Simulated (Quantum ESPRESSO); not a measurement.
# GaSb (F-43m) in Quantum ESPRESSO: a series of runs

Runs on GaSb. Level: PBE. Tasks: single point.

All numbers are computed with Quantum ESPRESSO 7.5; they aren't measurements. Logs are shortened: lines on timing, memory, paths and dates and some standing lists are left out, and cuts for length are marked.

**Experimental background.**

From a printed reference work, data compilation, for a bulk crystal of GaSb at 4.2 K: band gap 0.811 eV (direct).

The results are compared with them further down.

### Step 1. The crystal as given

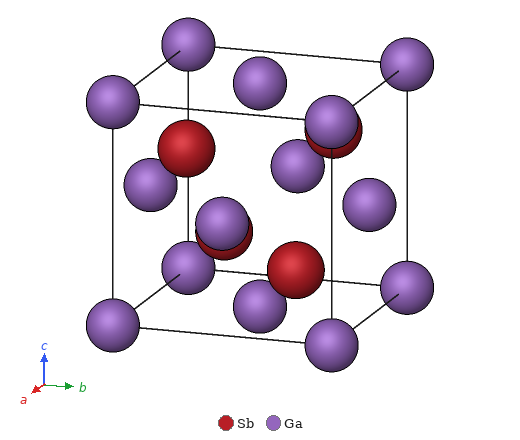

The structure, seen slightly off an axis (antimony red, gallium purple).

### Step 2. Single point, PBE

File run.py:

```python
import numpy as np
from ase.calculators.espresso import Espresso, EspressoProfile
from ase.io import read

atoms = read('GaSb.cif')

input_data = {
    'control': {'calculation': 'scf', 'prefix': 'pwscf', 'outdir': './tmp', 'tprnfor': True, 'tstress': True, 'disk_io': 'nowf'},
    'system': {'ecutwfc': 70.0, 'ecutrho': 560.0, 'nbnd': 21, 'occupations': 'smearing', 'smearing': 'fd', 'degauss': 0.00367493},
    'electrons': {'conv_thr': 4e-10, 'electron_maxstep': 120, 'mixing_beta': 0.5},
}
pseudopotentials = {'Ga': 'Ga.pbe-dn-kjpaw_psl.1.0.0.UPF', 'Sb': 'sb_pbe_v1.4.uspp.F.UPF'}
profile = EspressoProfile(command='pw.x', pseudo_dir='pseudo')
atoms.calc = Espresso(profile=profile, input_data=input_data, pseudopotentials=pseudopotentials, kpts=(8, 8, 8), koffset=(0, 0, 0))

print(f'energy {atoms.get_potential_energy():.8f} eV')
print('forces (eV/A)')
print(np.round(atoms.get_forces(), 6))
print('stress (eV/A^3, Voigt)')
print(np.round(atoms.get_stress(), 8))
print(f'Fermi level {atoms.calc.get_fermi_level():.4f} eV')
```

File GaSb.cif:

```cif
data_GaSb
_cell_length_a 4.32607929
_cell_length_b 4.32607929
_cell_length_c 4.32607929
_cell_angle_alpha 60.00000000
_cell_angle_beta 60.00000000
_cell_angle_gamma 60.00000000
_space_group_name_H-M_alt 'P1'
_space_group_name_Hall 'P 1'
_space_group_IT_number 1
loop_
_space_group_symop_operation_xyz
'x,y,z'
loop_
_atom_site_label
_atom_site_type_symbol
_atom_site_symmetry_multiplicity
_atom_site_Wyckoff_symbol
_atom_site_fract_x
_atom_site_fract_y
_atom_site_fract_z
_atom_site_occupancy
Sb1 Sb 1 a 0.7500000000 0.7500000000 0.7500000000 1
Ga1 Ga 1 a 0.0000000000 0.0000000000 0.0000000000 1
```

Potentials or basis: SSSP 1.3 efficiency PBE.

Command:

```
> OMP_NUM_THREADS=1 python run.py
```

What it wrote:

```text
energy -6298.10014091 eV
forces (eV/A)
[[ 0.e+00  0.e+00  7.e-06]
 [ 0.e+00  0.e+00 -7.e-06]]
stress (eV/A^3, Voigt)
[-0.01399272 -0.01399272 -0.01399272 -0.          0.          0.        ]
Fermi level 7.8707 eV
```

espresso.pwi:

```text
&CONTROL
   calculation      = 'scf'
   tstress          = .true.
   tprnfor          = .true.
   outdir           = './tmp'
   prefix           = 'pwscf'
   disk_io          = 'nowf'
   pseudo_dir       = 'pseudo'
/
&SYSTEM
   nbnd             = 21
   ecutwfc          = 70.0
   ecutrho          = 560.0
   occupations      = 'smearing'
   degauss          = 0.00367493
   smearing         = 'fd'
   ntyp             = 2
   nat              = 2
   ibrav            = 0
/
&ELECTRONS
   electron_maxstep = 120
   conv_thr         = 4e-10
   mixing_beta      = 0.5
/
&IONS
/
&CELL
/
&FCP
/
&RISM
/
ATOMIC_SPECIES
Sb 121.76 sb_pbe_v1.4.uspp.F.UPF
Ga 69.723 Ga.pbe-dn-kjpaw_psl.1.0.0.UPF

K_POINTS automatic
8 8 8  0 0 0

CELL_PARAMETERS angstrom
4.32607929000000 0.00000000000000 0.00000000000000
2.16303964500000 3.74649456392575 0.00000000000000
2.16303964500000 1.24883152130858 3.53222894910724

ATOMIC_POSITIONS angstrom
Sb 6.4891189350 3.7464945639 2.6491717118  
Ga 0.0000000000 0.0000000000 0.0000000000
```

espresso.pwo:

```text
This program is part of the open-source Quantum ESPRESSO suite
     for quantum simulation of materials; please cite
         "P. Giannozzi et al., J. Phys.:Condens. Matter 21 395502 (2009);
         "P. Giannozzi et al., J. Phys.:Condens. Matter 29 465901 (2017);
         "P. Giannozzi et al., J. Chem. Phys. 152 154105 (2020);
     in publications or presentations arising from this work. More details at

Warning: card &CELL ignored
Warning: card &FCP ignored
Warning: card &RISM ignored

     file Ga.pbe-dn-kjpaw_psl.1.0.0.UPF: wavefunction(s)  4S renormalized
     Message from routine setup:
     using ibrav=0 with symmetry is DISCOURAGED, use correct ibrav instead

     Subspace diagonalization in iterative solution of the eigenvalue problem:
     a serial algorithm will be used

     G-vector sticks info
     --------------------
     sticks:   dense  smooth     PW     G-vecs:    dense   smooth      PW
     Sum        2587    1285    379                86547    30731    4909

     Using Slab Decomposition

     bravais-lattice index     =            0
     lattice parameter (alat)  =       8.1751  a.u.
     unit-cell volume          =     386.3359 (a.u.)^3
     number of atoms/cell      =            2
     number of atomic types    =            2
     number of electrons       =        28.00
     number of Kohn-Sham states=           21
     kinetic-energy cutoff     =      70.0000  Ry
     charge density cutoff     =     560.0000  Ry
     scf convergence threshold =      4.0E-10
     mixing beta               =       0.5000
     number of iterations used =            8  plain     mixing
     Exchange-correlation= SLA  PW   PBX  PBC
                           (   1   4   3   4   0   0   0)

     celldm(1)=   8.175105  celldm(2)=   0.000000  celldm(3)=   0.000000
     celldm(4)=   0.000000  celldm(5)=   0.000000  celldm(6)=   0.000000

     crystal axes: (cart. coord. in units of alat)
               a(1) = (   1.000000   0.000000   0.000000 )
               a(2) = (   0.500000   0.866025   0.000000 )
               a(3) = (   0.500000   0.288675   0.816497 )

     reciprocal axes: (cart. coord. in units 2 pi/alat)
               b(1) = (  1.000000 -0.577350 -0.408248 )
               b(2) = (  0.000000  1.154701 -0.408248 )
               b(3) = (  0.000000  0.000000  1.224745 )

     PseudoPot. # 1 for Sb read from file:
     sb_pbe_v1.4.uspp.F.UPF
     Pseudo is Ultrasoft + core correction, Zval = 15.0
     Generated by new atomic code, or converted to UPF format
     Using radial grid of  891 points,  6 beta functions with:
                l(1) =   0
                l(2) =   0
                l(3) =   1
                l(4) =   1
                l(5) =   2
                l(6) =   2
     Q(r) pseudized with  8 coefficients,  rinner =    1.350   1.350   1.350
                                                       1.350   1.350

     PseudoPot. # 2 for Ga read from file:
     Ga.pbe-dn-kjpaw_psl.1.0.0.UPF
     Pseudo is Projector augmented-wave + core cor, Zval = 13.0
     Generated using "atomic" code by A. Dal Corso  v.5.1
     Shape of augmentation charge: PSQ
     Using radial grid of 1205 points,  6 beta functions with:
                l(1) =   0
                l(2) =   0
                l(3) =   1
                l(4) =   1
                l(5) =   2
                l(6) =   2
     Q(r) pseudized with 0 coefficients

     atomic species   valence    mass     pseudopotential
     Sb               15.00   121.76000     Sb( 1.00)
     Ga               13.00    69.72300     Ga( 1.00)

      6 Sym. Ops. (no inversion) found

   Cartesian axes

     site n.     atom                  positions (alat units)
         1        Sb     tau(   1) = (   1.5000000   0.8660254   0.6123724  )
         2        Ga     tau(   2) = (   0.0000000   0.0000000   0.0000000  )

     number of k points=    65  Fermi-Dirac smearing, width (Ry)=  0.0037
                       cart. coord. in units 2pi/alat
        k(    1) = (   0.0000000   0.0000000   0.0000000), wk =   0.0039062
        k(    2) = (   0.0000000   0.0000000   0.1530931), wk =   0.0078125
        k(    3) = (   0.0000000   0.0000000   0.3061862), wk =   0.0078125
        k(    4) = (   0.0000000   0.0000000   0.4592793), wk =   0.0078125
        k(    5) = (   0.0000000   0.0000000  -0.6123724), wk =   0.0039062
        k(    6) = (   0.0000000   0.1443376  -0.0510310), wk =   0.0234375
[... 57 lines left out ...]
        k(   64) = (   0.2500000  -0.5773503  -0.5613414), wk =   0.0468750
        k(   65) = (   0.2500000  -0.5773503  -0.4082483), wk =   0.0234375

     Dense  grid:    86547 G-vectors     FFT dimensions: (  64,  64,  64)

     Smooth grid:    30731 G-vectors     FFT dimensions: (  45,  45,  45)

     Initial potential from superposition of free atoms

     starting charge      26.9970, renormalised to      28.0000
     Starting wfcs are   18 randomized atomic wfcs +    3 random wfcs
     Checking if some PAW data can be deallocated...

     Self-consistent Calculation

     iteration #  1     ecut=    70.00 Ry     beta= 0.50
     Davidson diagonalization with overlap
     ethr =  1.00E-02,  avg # of iterations =  5.6

     total energy              =    -462.73053041 Ry
     estimated scf accuracy    <       0.71532848 Ry

     iteration #  2     ecut=    70.00 Ry     beta= 0.50
     Davidson diagonalization with overlap
     ethr =  2.55E-03,  avg # of iterations =  2.0

     total energy              =    -462.87426708 Ry
     estimated scf accuracy    <       0.01692374 Ry

     iteration #  3     ecut=    70.00 Ry     beta= 0.50
     Davidson diagonalization with overlap
     ethr =  6.04E-05,  avg # of iterations =  9.0
[... 8 lines left out ...]
     total energy              =    -462.90116111 Ry
     estimated scf accuracy    <       0.00498665 Ry

     iteration #  5     ecut=    70.00 Ry     beta= 0.50
     Davidson diagonalization with overlap
     ethr =  1.78E-05,  avg # of iterations =  3.5

     total energy              =    -462.90163562 Ry
     estimated scf accuracy    <       0.00003099 Ry

     iteration #  6     ecut=    70.00 Ry     beta= 0.50
     Davidson diagonalization with overlap
     c_bands:  1 eigenvalues not converged
     c_bands:  1 eigenvalues not converged
     ethr =  1.11E-07,  avg # of iterations = 11.8

     total energy              =    -462.90185781 Ry
     estimated scf accuracy    <       0.00002402 Ry

     iteration #  7     ecut=    70.00 Ry     beta= 0.50
     Davidson diagonalization with overlap
     ethr =  8.58E-08,  avg # of iterations =  4.0

     total energy              =    -462.90186036 Ry
     estimated scf accuracy    <       0.00000106 Ry

     iteration #  8     ecut=    70.00 Ry     beta= 0.50
     Davidson diagonalization with overlap
     ethr =  3.77E-09,  avg # of iterations =  5.5

     total energy              =    -462.90186253 Ry
     estimated scf accuracy    <       0.00000718 Ry
[... 19 lines left out ...]
     total energy              =    -462.90186283 Ry
     estimated scf accuracy    <       0.00000006 Ry

     iteration # 12     ecut=    70.00 Ry     beta= 0.50
     Davidson diagonalization with overlap
     ethr =  1.05E-11,  avg # of iterations =  5.0

     total energy              =    -462.90186284 Ry
     estimated scf accuracy    <          1.1E-09 Ry

     iteration # 13     ecut=    70.00 Ry     beta= 0.50
     Davidson diagonalization with overlap
     ethr =  3.81E-12,  avg # of iterations =  1.0

     End of self-consistent calculation

          k = 0.0000 0.0000 0.0000 (  3839 PWs)   bands (ev):

   -20.9832 -20.9832 -20.9832 -20.9646 -20.9646  -7.2039  -7.2039  -7.2039
    -7.1550  -7.1550  -3.6749   7.8026   7.8026   7.8026   7.8416  10.5993
    10.5993  10.5993  13.6490  16.5667  16.5668

          k = 0.0000 0.0000 0.1531 (  3780 PWs)   bands (ev):

   -20.9831 -20.9828 -20.9828 -20.9645 -20.9645  -7.2082  -7.2020  -7.2020
    -7.1552  -7.1552  -3.5151   5.7968   7.5506   7.5506   8.8417  10.9458
    10.9458  11.2452  14.4797  15.7156  15.7156

          k = 0.0000 0.0000 0.3062 (  3807 PWs)   bands (ev):

   -20.9829 -20.9818 -20.9818 -20.9642 -20.9642  -7.2183  -7.1977  -7.1977
    -7.1555  -7.1555  -3.0599   3.7810   7.1033   7.1033   8.6201  11.4644
    11.4644  13.0229  15.0556  15.4913  15.4913
[... 361 lines left out ...]
          k = 0.2500-0.5774-0.5613 (  3819 PWs)   bands (ev):

   -20.9834 -20.9800 -20.9778 -20.9651 -20.9626  -7.2429  -7.1853  -7.1819
    -7.1613  -7.1548  -1.3765   1.2983   4.3616   5.2673  10.1506  11.7818
    12.7154  14.3735  16.0377  18.3564  18.8397

          k = 0.2500-0.5774-0.4082 (  3811 PWs)   bands (ev):

   -20.9840 -20.9788 -20.9782 -20.9653 -20.9624  -7.2442  -7.1838  -7.1815
    -7.1623  -7.1543  -1.2949   1.1845   4.1991   5.6161   9.2237  11.6983
    14.4424  14.6554  15.3909  16.7789  20.0550

     the Fermi energy is     7.8707 ev

!    total energy              =    -462.90186284 Ry
     estimated scf accuracy    <          3.6E-10 Ry
     smearing contrib. (-TS)   =      -0.00003551 Ry
     internal energy E=F+TS    =    -462.90182734 Ry

     The total energy is F=E-TS. E is the sum of the following terms:
     one-electron contribution =    -213.33790888 Ry
     hartree contribution      =     127.09396461 Ry
     xc contribution           =     -82.22445836 Ry
     ewald contribution        =    -183.29967565 Ry
     one-center paw contrib.   =    -111.13374905 Ry

     convergence has been achieved in  13 iterations

     Forces acting on atoms (cartesian axes, Ry/au):

     atom    1 type  1   force =     0.00000000    0.00000000    0.00000027
     atom    2 type  2   force =     0.00000000    0.00000000   -0.00000027

     Total force =     0.000000     Total SCF correction =     0.000001
     SCF correction compared to forces is large: reduce conv_thr to get better values

     Computing stress (Cartesian axis) and pressure

          total   stress  (Ry/bohr**3)                   (kbar)     P=       22.42
   0.00015240  -0.00000000  -0.00000000           22.42       -0.00       -0.00
  -0.00000000   0.00015240   0.00000000           -0.00       22.42        0.00
  -0.00000000   0.00000000   0.00015240           -0.00        0.00       22.42

=------------------------------------------------------------------------------=
   JOB DONE.
=------------------------------------------------------------------------------=
```

Wall time 2.3 min (1 thread of Intel Xeon Platinum 8559C (Emerald Rapids), shared host); peak memory 0.45 GiB.

What came out:

```yaml
Free_energy: -6298.1007 eV
Pressure: 2.2 GPa
Band_gap_on_the_k_mesh: none (metal or under the smearing width)
```

Spin-orbit coupling is left out, which matters for the levels of Sb.

(Continued in part 2 of 2.)
